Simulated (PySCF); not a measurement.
# HO2 (hydroperoxy): levels of theory compared

Aim: a comparison of 6 runs (UHF/3-21G, U-revPBE/def2-TZVPPD, UB3LYP/def2-TZVPPD, UBLYP/def2-TZVPPD, UCAM-B3LYP/def2-TZVPPD, UPBE/def2-TZVPPD) of HO2 (hydroperoxy). 

The results are computed with PySCF 2.14.0.

2 further runs of the same task are left out: 2 set aside as unsound or not needed.

**What is known from experiment.**

Laser magnetic resonance on the gaseous radical gives the rotational constants. An early determination, taken from a reference work, has A = 20.358 ± 0.003 cm⁻¹, B = 1.1179 ± 0.0008 cm⁻¹ and C = 1.0567 ± 0.0005 cm⁻¹ [3].

Matrix-isolation spectroscopy gives the vibrational fundamentals. A reference work lists the O–H stretch at 3414 cm⁻¹, the bend at 1389 cm⁻¹ and the O–O stretch at 1101 cm⁻¹ [8]. Infrared spectra of carbon-doped solid argon at 10 K, irradiated with vacuum-ultraviolet light, show a band at 1388.5 cm⁻¹ that is assigned to HOO and labelled ν₁ [7]. Its position is that of the bend, usually numbered ν₂. The O–H stretch needs the most care in a comparison: a harmonic calculation on the free molecule should lie higher by roughly 250 cm⁻¹, mostly through anharmonicity, with a matrix shift of some 20 cm⁻¹ included.

Electron spectroscopy of the gas gives a vertical ionisation energy of 11.5 eV for the outermost valence shell [1]. Another reference work gives a first ionisation energy of 11.35 ± 0.01 eV [2]. The lower figure is what would be expected of an adiabatic threshold, so the two need not conflict.

Thermochemical compilations give the enthalpy of formation of the gas from the elements. One evaluation has 15.2 kJ/mol at 0 K and 12.3 kJ/mol at 298 K [4]. An older 298 K value of 13.8 ± 3.3 kJ/mol [6] agrees with the latter within its uncertainty, whereas another old value, 22.2 ± 8 kJ/mol [5], is too high. Zero-point motion raises the 0 K enthalpy by roughly 15 kJ/mol over a purely electronic reaction energy, because the radical holds more zero-point energy than the H₂ and O₂ from which it is formed.

Sources

[1] a printed reference work, on molecular photoionization in astrophysics and aeronomy
[2] a printed reference work, on ionisation energies of gas-phase atoms and small molecules
[3] a printed reference work, on laser magnetic resonance spectra of gaseous free radicals
[4] a printed reference work, on gas-phase enthalpies of formation of atmospheric species
[5] a printed reference work, on heats of formation of free radicals
[6] a printed reference work, on standard thermodynamic properties of minerals and gases
[7] "Laboratory experiments on the low temperature formation of carbonaceous grains in the ISM" (2017, arXiv:1710.08445)
[8] a printed reference work, on vibrational frequencies of small inorganic molecules

This is context; the session makes no direct comparison.

### Step 1. The molecule

The species is HO2 (3 atoms), meant as a doublet with charge 0. SMILES: `[O]O`. The shape is that of a PBE0-D4/def2-TZVP optimisation.

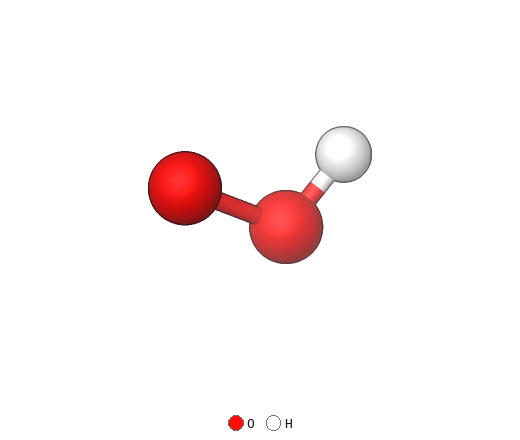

The structure, seen from a chosen angle (oxygen red, hydrogen white).

### Step 2. A single-point energy at UHF/3-21G (run 1)

Input file calc.py:

```python
from pyscf import gto

mol = gto.M(
    atom='O -0.355150 0.941950 -0.088650; O -0.244540 -0.359400 -0.172440; H 0.599690 -0.582550 0.261090',
    max_memory=1860,
    basis='3-21g',
    spin=1,
    verbose=3,
)

mf = mol.UHF()
mf.conv_tol = 1e-10
mf.kernel()
if not mf.converged:
    mf = mf.newton().run(mf.mo_coeff, mf.mo_occ)

e_tot = mf.e_tot
print('E = %.10f Eh' % e_tot)
```

On the command line:

```sh
$ OMP_NUM_THREADS=1 python calc.py
```

Output:

```text
converged SCF energy = -149.342868337106  <S^2> = 0.75558454  2S+1 = 2.0055768
E = -149.3428683371 Eh
```

It took 0.56 s on 1 thread of Arm Neoverse V2, shared host; peak memory 0.12 GiB.

### Step 3. The energy at U-revPBE/def2-TZVPPD (run 2)

Input file input.xyz:

```xyz
3
HO2
O     -0.355150     0.941950    -0.088650
O     -0.244540    -0.359400    -0.172440
H      0.599690    -0.582550     0.261090
```

Input file run.py:

```python
from pyscf import gto, dft

mol = gto.M(
    atom='input.xyz',
    max_memory=1860,
    basis='def2-tzvppd',
    charge=0,
    spin=1,
    verbose=3,
)

mf = dft.UKS(mol)
mf.xc = 'revpbe'
mf.grids.level = 5
mf.conv_tol = 1e-10
mf.kernel()
if not mf.converged:
    mf = mf.newton().run(mf.mo_coeff, mf.mo_occ)

e_tot = mf.e_tot
print(f'total energy: {e_tot:.8f} hartree')
```

On the command line:

```sh
$ OMP_NUM_THREADS=1 python run.py
```

Output:

```text
WARN: HOMO -0.270476793686769 >= LUMO -0.270476793686766

converged SCF energy = -150.941512459508  <S^2> = 0.7523854  2S+1 = 2.002384
total energy: -150.94151246 hartree
```

Wall time 11 s (1 thread of Arm Neoverse V2, shared host); peak memory 0.48 GiB.

Runs 3 to 5 aren't shown in full; the table further down has their settings and results.

### Step 4. The energy at UPBE/def2-TZVPPD (run 6)

Input file job.py:

```python
# hydroperoxy
from pyscf import gto, dft

mol = gto.Mole()
mol.atom = '''
O       -0.355150       0.941950      -0.088650
O       -0.244540      -0.359400      -0.172440
H        0.599690      -0.582550       0.261090
'''
mol.max_memory = 1860
mol.basis = 'def2-tzvppd'
mol.spin = 1
mol.verbose = 3
mol.build()

ks = dft.UKS(mol)
ks.xc = 'pbe'
ks.grids.level = 5
ks.conv_tol = 1e-10
ks.kernel()
if not ks.converged:
    ks = ks.newton().run(ks.mo_coeff, ks.mo_occ)

etot = ks.e_tot
print('E(%s) = %.9f' % ('PBE', etot))
```

On the command line:

```sh
$ OMP_NUM_THREADS=1 python job.py
```

Output:

```text
WARN: HOMO -0.272817981969303 >= LUMO -0.272817981969302

converged SCF energy = -150.831276022991  <S^2> = 0.75222582  2S+1 = 2.0022246
E(PBE) = -150.831276023
```

It took 11 s on 1 thread of Arm Neoverse V2, shared host; peak memory 0.48 GiB.

### Step 5. The series

```csv
run,level,integration grid,energy (Eh),dipole moment (D),HOMO energy (eV),LUMO energy (eV),wall time
1,UHF/3-21G,–,-149.342868,2.28,-12.70,4.34,0.56 s
2,U-revPBE/def2-TZVPPD,5,-150.941512,2.21,-6.16,-4.58,11 s
3,UB3LYP/def2-TZVPPD,5,-150.978936,2.22,-7.89,-3.57,14 s
4,UBLYP/def2-TZVPPD,5,-150.968681,2.24,-6.20,-4.68,11 s
5,UCAM-B3LYP/def2-TZVPPD,5,-150.931349,2.24,-9.75,-1.89,18 s
6,UPBE/def2-TZVPPD,5,-150.831276,2.24,-6.20,-4.69,11 s
```

### Step 6. What came out

```
                                 quantity          value
                      run 6: total energy  -150.83128 Eh
                     run 6: dipole moment         2.24 D
run 6: HOMO energy (highest over α and β)       -6.20 eV
 run 6: LUMO energy (lowest over α and β)       -4.69 eV
                              run 6: ⟨S²⟩          0.752
```

What this shows: The dipole moment (its size) runs from 2.21 D (U-revPBE/def2-TZVPPD) to 2.28 D (UHF/3-21G). The two ends differ in method and basis. Totals of different functionals can't be ranked against each other. All runs together took 65 s, the longest 18 s.
